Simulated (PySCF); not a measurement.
# CH2F2: electronic excitations at several levels of theory

How much do the electronic excitations of CH2F2 (`FCF`) depend on the level of theory, and what does each level cost?

Programs: PySCF 2.14.0, with density-fitted response routines of our own. Each step states its level of theory. These are calculated values for one molecule in the gas phase, unless marked as measured. Atoms are numbered from 0 throughout.

**What is known from experiment.**

Difluoromethane is a near-prolate asymmetric top, and its rotational constants are A = 1.639, B = 0.354 and C = 0.309 cm⁻¹ [4]. Compiled values of the gas-phase electric dipole moment are 1.97 D [8], 1.978 D [9] and 6.54 × 10⁻³⁰ C m [7]; the last is an older value and, once converted, slightly below the other two.

Three ground-state vibrational wavenumbers come from an older compilation: 1508 cm⁻¹ for the CH₂ deformation ν₂, 1079 cm⁻¹ for the C–F stretch ν₃ and 532 cm⁻¹ for the CF₂ deformation ν₄ [12]. The ν₃ value is unusual, since this fundamental is normally placed near 1110 cm⁻¹.

The standard enthalpy of formation of the gas is given as −452.2 kJ/mol [5] and −452.3 kJ/mol [6]. An older compiled value, −106.3 kcal/mol [2], is less negative by about 7 kJ/mol. The atomization enthalpy of 420.1 kcal/mol [2] probably rests on that older value and would then be slightly too low. A static calculation leaves out the zero-point energy, roughly 20 kcal/mol, and so gives a larger atomization energy than the measured enthalpy.

The first ionisation energy is 12.71 eV [10]. Dissociative photoionization to CHF₂⁺ and a hydrogen atom has a 0 K onset of 13.060 ± 0.015 eV [1]. The C 1s binding energy, from X-ray photoelectron spectroscopy of the gas, is 296.4 ± 0.2 eV [3].

In the vacuum-ultraviolet absorption spectrum, the first band is centred on 9.28 eV, a value quoted from earlier work that compared absorption with fluorescence [11]. The second band, recorded with synchrotron radiation on commercial gas at room temperature, is most intense at 10.285 eV, above its apparent onset; it is assigned to a Rydberg state with n = 3, whereas the first band is described as largely valence in character [11]. In a reanalysed earlier spectrum, a peak at 11.732 eV is assigned, with the help of a calculation, to the 3¹B₁ valence state, which accounts for some of the peaks in the third band but not for its whole range [11]. The most intense band of the spectrum, also from earlier data, is about 2 eV wide with a broad maximum near 15.7 eV; it overlaps the band before it and is held to contain both valence and Rydberg states, so the maximum is not the energy of a single transition [11].

Sources

[1] a printed reference work, on dissociative photoionization thermochemistry of fluorinated ethenes
[2] a printed reference work, on atomization energies and formation heats of organic molecules
[3] a printed reference work, on core-level binding energies of small gas molecules
[4] a printed reference work, on rotational constants, vibrational frequencies and rotation barriers of molecules
[5] a printed reference work, on standard thermodynamic properties of carbon compounds
[6] a printed reference work, on standard thermodynamic properties of chemical substances
[7] a printed reference work, on molecular polarisabilities and hyperpolarisabilities of small molecules
[8] a printed reference work, on gas-phase electric dipole moments of small molecules
[9] a printed reference work, on electric dipole moments of small molecules
[10] a printed reference work, on gas-phase proton affinities and ionisation energies
[11] "The valence and Rydberg states of difluoromethane: A combined experimental vacuum ultraviolet spectrum absorption and theoretical study by ab initio configuration interaction and density functional computations" (2023, arXiv:2307.13354)
[12] a printed reference work, on photoelectron spectra of fluoromethanes and halogenated ethane

The runs below aren't set against these values.

## 1. Starting geometry

5 atoms, charge 0, multiplicity 1; geometry from: GFN2-xTB.

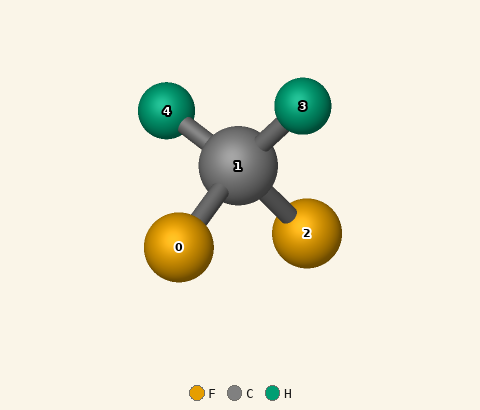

As it starts; fluorine amber, carbon grey, hydrogen teal, atoms numbered.

## 2. Relaxing the molecule at PBE0-D3(BJ)/def2-TZVP

What the job is given:

```
{"job": {"xc": "PBE0", "basis": "def2-TZVP", "d3": "d3bj", "grid": 2, "kind": "geom"}, "charge": 0, "multiplicity": 1}
F     -1.081440    -0.266320    -0.017430
C     -0.015740     0.549030     0.059240
F      1.094770    -0.202760    -0.033180
H     -0.023170     1.051460     1.036130
H     -0.042180     1.247730    -0.788070
```

What it wrote:

```text
step   0  E = -238.85543552  max force = 0.006929
step   1  E = -238.85555830  max force = 0.003169
step   2  E = -238.85557157  max force = 0.000283
optimisation converged
```

Run time: 4.5 s. Hardware: 4 threads of Arm Neoverse V1, shared host.

Relaxation path:

```
step  energy from step 0 (eV)  largest force component (eV/Å)
   0                   0.0000                          0.3563
   1                  -0.0033                          0.1630
   2                  -0.0037                          0.0146
```

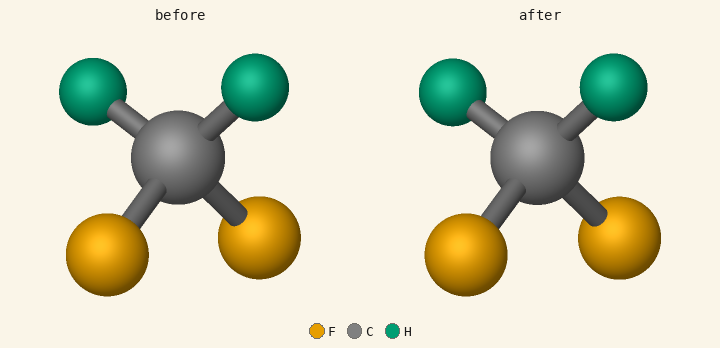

The geometry before (left) and after (right).

Close pairs (by a distance rule), those that changed most:

```
 bond  before (Å)  after (Å)  change (Å)
F0–C1       1.344      1.351      +0.007
C1–F2       1.344      1.351      +0.007
C1–H3       1.099      1.093      -0.005
C1–H4       1.099      1.093      -0.005
```

The final coordinates are the input of the step that follows.

```
                         at the end point                  value
  point group (found at 0.08 Å tolerance)                    C2v
rotational constants (GHz, main isotopes)  49.824, 10.653, 9.318
                        dipole moment (D)                   1.86
```

## 3. TDDFT and polarisability: CAM-B3LYP/def2-TZVPD

What the job is given:

```
{"job": {"kind": "uv", "xc": "CAM-B3LYP", "basis": "def2-TZVPD", "nstates": 12, "ntriplets": 4}, "charge": 0, "multiplicity": 1}
F     -1.091475    -0.264863    -0.015191
C     -0.015513     0.548996     0.058841
F      1.102623    -0.204457    -0.029639
H     -0.023058     1.055563     1.027605
H     -0.040336     1.243901    -0.784926
```

Method: TDDFT CAM-B3LYP/def2-TZVPD, vertical, gas phase, core orbitals frozen in the response.

What it wrote:

```text
coarse grid: 4504 points
cycle   1  E = -238.9465435229  dE =  2.980e-01  |g| = 7.053e-01  |ddm| = 1.453e+00
cycle   2  E = -238.9061275509  dE =  4.042e-02  |g| = 9.279e-01  |ddm| = 6.814e-01
cycle   3  E = -239.0266457023  dE = -1.205e-01  |g| = 3.776e-02  |ddm| = 3.388e-01
cycle   4  E = -239.0268401817  dE = -1.945e-04  |g| = 1.366e-02  |ddm| = 2.971e-02
cycle   5  E = -239.0268737206  dE = -3.354e-05  |g| = 2.667e-03  |ddm| = 8.906e-03
cycle   6  E = -239.0268753977  dE = -1.677e-06  |g| = 2.715e-04  |ddm| = 2.598e-03
final grid: 45160 points
cycle   7  E = -239.0304594774  dE = -3.265e-05  |g| = 3.845e-03  |ddm| = 3.680e-02
cycle   8  E = -239.0304588002  dE =  6.772e-07  |g| = 4.494e-03  |ddm| = 3.655e-03
cycle   9  E = -239.0304616281  dE = -2.828e-06  |g| = 2.972e-04  |ddm| = 1.669e-03
cycle  10  E = -239.0304616388  dE = -1.074e-08  |g| = 1.197e-04  |ddm| = 2.417e-04
cycle  11  E = -239.0304616416  dE = -2.740e-09  |g| = 1.295e-05  |ddm| = 7.749e-05
cycle  12  E = -239.0304616416  dE = -2.871e-11  |g| = 1.645e-06  |ddm| = 1.031e-05
converged SCF energy = -239.0304616416

Static polarisability (au): isotropic 17.822, principal 16.895 17.763 18.808

Singlet excitations
state   eV       nm        f      main configurations
  1   9.0882    136.4   0.02614   H->L 0.95
  2   9.7200    127.6   0.00000   H->L+1 0.85
  3  10.1585    122.0   0.02276   H->L+2 0.87
  4  10.4068    119.1   0.05815   H->L+3 0.98
  5  10.9167    113.6   0.02703   H-1->L 0.85
  6  11.1522    111.2   0.00705   H-2->L 0.77, H-1->L+1 0.18
  7  11.5274    107.6   0.00000   H-3->L 0.75, H->L+5 0.13
  8  11.5561    107.3   0.08261   H->L+4 0.73, H->L+7 0.10, H->L+2 0.10
  9  11.7615    105.4   0.01032   H-1->L+1 0.64, H-2->L 0.17
 10  11.9085    104.1   0.01635   H-1->L+2 0.49, H-2->L+1 0.33, H-1->L 0.11
 11  11.9755    103.5   0.00000   H->L+5 0.64, H-3->L 0.16, H->L+1 0.10
 12  11.9958    103.4   0.01516   H->L+7 0.45, H-3->L+1 0.43

Triplet excitations (Tamm-Dancoff, eV): 8.8177 9.3614 9.8089 9.9233
```

Run time: 5.6 s. Hardware: 4 threads of Arm Neoverse V1, shared host.

The orbitals next to the gap, with their largest atomic shares:

```
orbital      eV                      atoms
 HOMO−3  -13.90   F2 46 %, F0 45 %, C1 9 %
 HOMO−2  -13.52  F0 36 %, F2 36 %, C1 19 %
 HOMO−1  -13.29   F2 47 %, F0 47 %, C1 5 %
   HOMO  -11.52  C1 27 %, F0 26 %, F2 26 %
   LUMO    0.93  C1 64 %, H4 12 %, H3 12 %
 LUMO+1    1.87  F2 35 %, F0 35 %, H4 11 %
 LUMO+2    2.05  F0 35 %, F2 35 %, H4 11 %
```

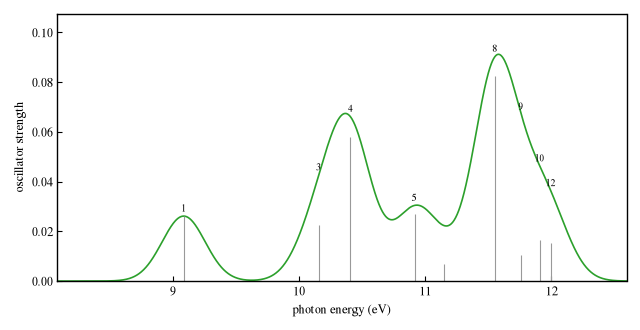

Absorption spectrum from the 12 singlet states computed; above the last one it falls off for lack of states. Lines are broadened to a width of 0.40 eV (Gaussian).

Ground-state properties from the same run:

```
           property  computed
  dipole moment (D)      1.96
polarisability (Å³)      2.64
 HOMO–LUMO gap (eV)     12.45
      −ε(HOMO) (eV)     11.52
```

## 4. Excited states and response: PBE0/def2-TZVPD

What the job is given:

```
{"job": {"kind": "uv", "xc": "PBE0", "basis": "def2-TZVPD", "nstates": 12, "ntriplets": 4}, "charge": 0, "multiplicity": 1}
F     -1.091475    -0.264863    -0.015191
C     -0.015513     0.548996     0.058841
F      1.102623    -0.204457    -0.029639
H     -0.023058     1.055563     1.027605
H     -0.040336     1.243901    -0.784926
```

With the program's defaults for keys left out, this is: TDDFT PBE0/def2-TZVPD, vertical, gas phase, core orbitals frozen in the response.

What it wrote:

```text
coarse grid: 4504 points
cycle   1  E = -238.7895028063  dE =  2.827e-01  |g| = 6.270e-01  |ddm| = 1.471e+00
cycle   2  E = -238.7205078473  dE =  6.899e-02  |g| = 9.420e-01  |ddm| = 6.875e-01
cycle   3  E = -238.8499867792  dE = -1.295e-01  |g| = 2.806e-02  |ddm| = 3.862e-01
cycle   4  E = -238.8500828748  dE = -9.610e-05  |g| = 9.052e-03  |ddm| = 1.981e-02
cycle   5  E = -238.8500947153  dE = -1.184e-05  |g| = 2.715e-03  |ddm| = 7.717e-03
cycle   6  E = -238.8500963202  dE = -1.605e-06  |g| = 1.709e-04  |ddm| = 1.912e-03
final grid: 45160 points
cycle   7  E = -238.8563282280  dE = -4.381e-05  |g| = 4.727e-03  |ddm| = 5.184e-02
cycle   8  E = -238.8563266200  dE =  1.608e-06  |g| = 5.841e-03  |ddm| = 5.757e-03
cycle   9  E = -238.8563324741  dE = -5.854e-06  |g| = 7.204e-04  |ddm| = 2.678e-03
cycle  10  E = -238.8563325458  dE = -7.174e-08  |g| = 1.937e-04  |ddm| = 4.951e-04
cycle  11  E = -238.8563325517  dE = -5.859e-09  |g| = 1.810e-05  |ddm| = 1.060e-04
cycle  12  E = -238.8563325517  dE = -4.223e-11  |g| = 1.390e-06  |ddm| = 1.387e-05
converged SCF energy = -238.8563325517

Static polarisability (au): isotropic 17.759, principal 16.837 17.709 18.730

Singlet excitations
state   eV       nm        f      main configurations
  1   9.0233    137.4   0.02985   H->L 0.99
  2   9.6982    127.8   0.00000   H->L+1 0.95
  3  10.0820    123.0   0.02201   H->L+2 0.95
  4  10.3047    120.3   0.05792   H->L+3 0.99
  5  10.8640    114.1   0.02954   H-1->L 0.96
  6  11.1250    111.4   0.00037   H-2->L 0.91, H-1->L+1 0.08
  7  11.4393    108.4   0.00000   H-3->L 0.93
  8  11.4528    108.3   0.06151   H->L+4 0.91
  9  11.5960    106.9   0.01489   H-1->L+1 0.82
 10  11.7732    105.3   0.00850   H-1->L+2 0.52, H-2->L+1 0.42
 11  11.7901    105.2   0.00000   H->L+5 0.88
 12  11.9704    103.6   0.02199   H-3->L+1 0.49, H->L+7 0.46

Triplet excitations (Tamm-Dancoff, eV): 8.7173 9.3187 9.7229 9.7886
```

It took 4.8 s on 4 threads of Arm Neoverse V1, shared host.

Key values: HOMO -9.95 eV, LUMO 0.48 eV; lowest singlet 9.02 eV.

## 5. Ultraviolet spectrum: PBE/def2-TZVPD

What the job is given:

```
{"job": {"kind": "uv", "xc": "PBE", "basis": "def2-TZVPD", "nstates": 12, "ntriplets": 4}, "charge": 0, "multiplicity": 1}
F     -1.091475    -0.264863    -0.015191
C     -0.015513     0.548996     0.058841
F      1.102623    -0.204457    -0.029639
H     -0.023058     1.055563     1.027605
H     -0.040336     1.243901    -0.784926
```

Level: TDDFT PBE/def2-TZVPD, vertical, gas phase, core orbitals frozen in the response.

What it wrote:

```text
coarse grid: 4504 points
cycle   1  E = -238.7904180655  dE =  2.748e-01  |g| = 6.154e-01  |ddm| = 1.515e+00
cycle   2  E = -238.6252716669  dE =  1.651e-01  |g| = 1.226e+00  |ddm| = 8.361e-01
cycle   3  E = -238.8451219144  dE = -2.199e-01  |g| = 4.927e-02  |ddm| = 5.468e-01
cycle   4  E = -238.8455477437  dE = -4.258e-04  |g| = 1.476e-02  |ddm| = 3.675e-02
cycle   5  E = -238.8455893682  dE = -4.162e-05  |g| = 5.930e-03  |ddm| = 1.130e-02
cycle   6  E = -238.8455963704  dE = -7.002e-06  |g| = 4.720e-04  |ddm| = 4.532e-03
final grid: 45160 points
cycle   7  E = -238.8536394023  dE = -6.355e-05  |g| = 9.706e-03  |ddm| = 6.960e-02
cycle   8  E = -238.8536074769  dE =  3.193e-05  |g| = 1.693e-02  |ddm| = 1.234e-02
cycle   9  E = -238.8536563393  dE = -4.886e-05  |g| = 1.861e-03  |ddm| = 7.440e-03
cycle  10  E = -238.8536568963  dE = -5.569e-07  |g| = 4.014e-04  |ddm| = 1.408e-03
cycle  11  E = -238.8536569240  dE = -2.773e-08  |g| = 2.535e-05  |ddm| = 2.423e-04
cycle  12  E = -238.8536569241  dE = -8.561e-11  |g| = 7.667e-06  |ddm| = 1.700e-05
converged SCF energy = -238.8536569241

Static polarisability (au): isotropic 18.886, principal 17.814 18.846 19.999

Singlet excitations
state   eV       nm        f      main configurations
  1   8.0323    154.4   0.02034   H->L 1.00
  2   8.8045    140.8   0.00000   H->L+1 1.00
  3   9.0919    136.4   0.02355   H->L+2 1.00
  4   9.2408    134.2   0.04841   H->L+3 0.98
  5   9.5073    130.4   0.03130   H-1->L 0.99
  6   9.9513    124.6   0.00093   H-2->L 0.98
  7   9.9571    124.5   0.00000   H-3->L 1.00
  8  10.3815    119.4   0.01029   H-1->L+1 0.95
  9  10.4435    118.7   0.03463   H->L+4 0.98
 10  10.6341    116.6   0.00055   H-1->L+3 0.54, H-1->L+2 0.38
 11  10.6347    116.6   0.00064   H-1->L+3 0.46, H-1->L+2 0.45, H-2->L+1 0.08
 12  10.7150    115.7   0.00000   H->L+5 0.99

Triplet excitations (Tamm-Dancoff, eV): 7.8103 8.5265 8.8405 8.8919
```

Run time: 4.1 s. Hardware: 4 threads of Arm Neoverse V1, shared host.

This run: HOMO -8.13 eV, LUMO -0.12 eV; lowest singlet 8.03 eV.

## 6. Excited states and response: B3LYP/def2-TZVPD

What the job is given:

```
{"job": {"kind": "uv", "xc": "B3LYP", "basis": "def2-TZVPD", "nstates": 12, "ntriplets": 4}, "charge": 0, "multiplicity": 1}
F     -1.091475    -0.264863    -0.015191
C     -0.015513     0.548996     0.058841
F      1.102623    -0.204457    -0.029639
H     -0.023058     1.055563     1.027605
H     -0.040336     1.243901    -0.784926
```

Method: TDDFT B3LYP/def2-TZVPD, vertical, gas phase, core orbitals frozen in the response.

What it wrote:

```text
coarse grid: 4504 points
cycle   1  E = -239.0281796448  dE =  2.819e-01  |g| = 6.634e-01  |ddm| = 1.474e+00
cycle   2  E = -238.9271373951  dE =  1.010e-01  |g| = 1.076e+00  |ddm| = 7.575e-01
cycle   3  E = -239.0936050008  dE = -1.665e-01  |g| = 3.171e-02  |ddm| = 4.436e-01
cycle   4  E = -239.0937356170  dE = -1.306e-04  |g| = 8.522e-03  |ddm| = 2.158e-02
cycle   5  E = -239.0937447059  dE = -9.089e-06  |g| = 2.987e-03  |ddm| = 7.762e-03
final grid: 45160 points
cycle   6  E = -239.0976500233  dE = -3.943e-05  |g| = 7.320e-03  |ddm| = 5.146e-02
cycle   7  E = -239.0976433591  dE =  6.664e-06  |g| = 9.875e-03  |ddm| = 9.099e-03
cycle   8  E = -239.0976602347  dE = -1.688e-05  |g| = 1.197e-03  |ddm| = 4.484e-03
cycle   9  E = -239.0976604536  dE = -2.188e-07  |g| = 1.664e-04  |ddm| = 7.713e-04
cycle  10  E = -239.0976604576  dE = -4.028e-09  |g| = 2.008e-05  |ddm| = 9.772e-05
cycle  11  E = -239.0976604576  dE = -3.405e-11  |g| = 1.038e-05  |ddm| = 1.564e-05
converged SCF energy = -239.0976604576

Static polarisability (au): isotropic 18.016, principal 17.065 17.973 19.011

Singlet excitations
state   eV       nm        f      main configurations
  1   8.7847    141.1   0.02640   H->L 0.99
  2   9.4916    130.6   0.00000   H->L+1 0.97
  3   9.8443    125.9   0.02324   H->L+2 0.97
  4  10.0407    123.5   0.05528   H->L+3 0.99
  5  10.5015    118.1   0.03031   H-1->L 0.98
  6  10.8079    114.7   0.00002   H-2->L 0.93
  7  11.0520    112.2   0.00000   H-3->L 0.97
  8  11.2180    110.5   0.05440   H->L+4 0.95
  9  11.2874    109.8   0.01392   H-1->L+1 0.87
 10  11.4613    108.2   0.00312   H-1->L+2 0.61, H-2->L+1 0.36
 11  11.5243    107.6   0.00000   H->L+5 0.93
 12  11.6562    106.4   0.00000   H-1->L+3 0.99

Triplet excitations (Tamm-Dancoff, eV): 8.5489 9.1801 9.5541 9.6384
```

Wall time 4.7 s (4 threads of Arm Neoverse V1, shared host).

This run: HOMO -9.74 eV, LUMO 0.15 eV; lowest singlet 8.78 eV.

## 7. Run by run: electronic excitations

Excitations and ground-state properties, with basis size and wall time:

```
                 run  lowest singlet (eV)  brightest (eV)      f  gap (eV)  α (Å³)  μ (D)  functions   time
CAM-B3LYP/def2-TZVPD                 9.09           11.56  0.083     12.45    2.64   1.96        135  5.6 s
     PBE0/def2-TZVPD                 9.02           11.45  0.062     10.43    2.63   1.89        135  4.8 s
      PBE/def2-TZVPD                 8.03            9.24  0.048      8.01    2.80   1.77        135  4.1 s
    B3LYP/def2-TZVPD                 8.78           10.04  0.055      9.89    2.67   1.91        135  4.7 s
```

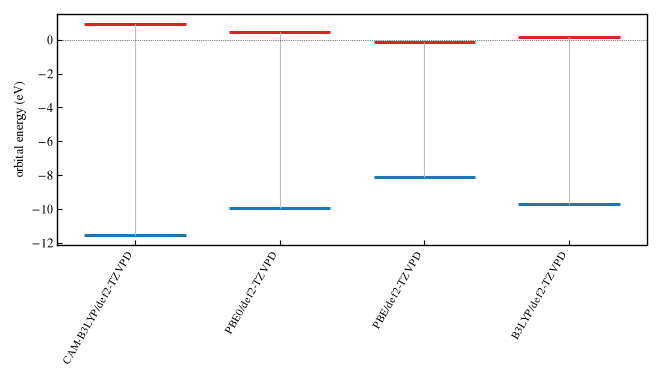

HOMO (blue) and LUMO (red) run by run.

## 8. Outcome

| quantity | value |
| --- | --- |
| point group | C2v |
| rotational constants (main isotopes) | 49.82, 10.65, 9.32 GHz |
| lowest singlet (CAM-B3LYP/def2-TZVPD) | 9.09 eV (136 nm), f = 0.026 |
| brightest single state of those computed | state 8, 11.56 eV, f = 0.083 |
| lowest triplet | 8.82 eV |
| range of the lowest singlet | 8.03 to 9.09 eV |

**Reading.** Single values in the summary come from the first run of each kind that ended normally (CAM-B3LYP/def2-TZVPD), which need not be the best level. Over 2 steps the energy fell by 0.004 eV; of the close pairs, F0–C1 changed most, 1.344 to 1.351 Å. No frequency check was run at this level, so the end point may be a saddle. The first singlet state (HOMO→LUMO 0.95) lies at 9.09 eV and is weak; of the 12 states computed, the strongest absorption comes from state 8 at 11.56 eV. The lowest triplet lies 0.27 eV below the lowest singlet (triplets in Tamm-Dancoff, singlets in full TDDFT). States above −ε(HOMO) lie where TDDFT describes them poorly and they hang on the basis; the brightest is among them. The lowest singlet runs from 8.03 eV (PBE/def2-TZVPD) to 9.09 eV (CAM-B3LYP/def2-TZVPD), while the orbital gap spans 8.01 to 12.45 eV: the excitation energy moves far less from run to run than the orbital gap does. The lowest state need not be the same one in every run. The runs solved for a few states only, so the brightest column depends on that window.
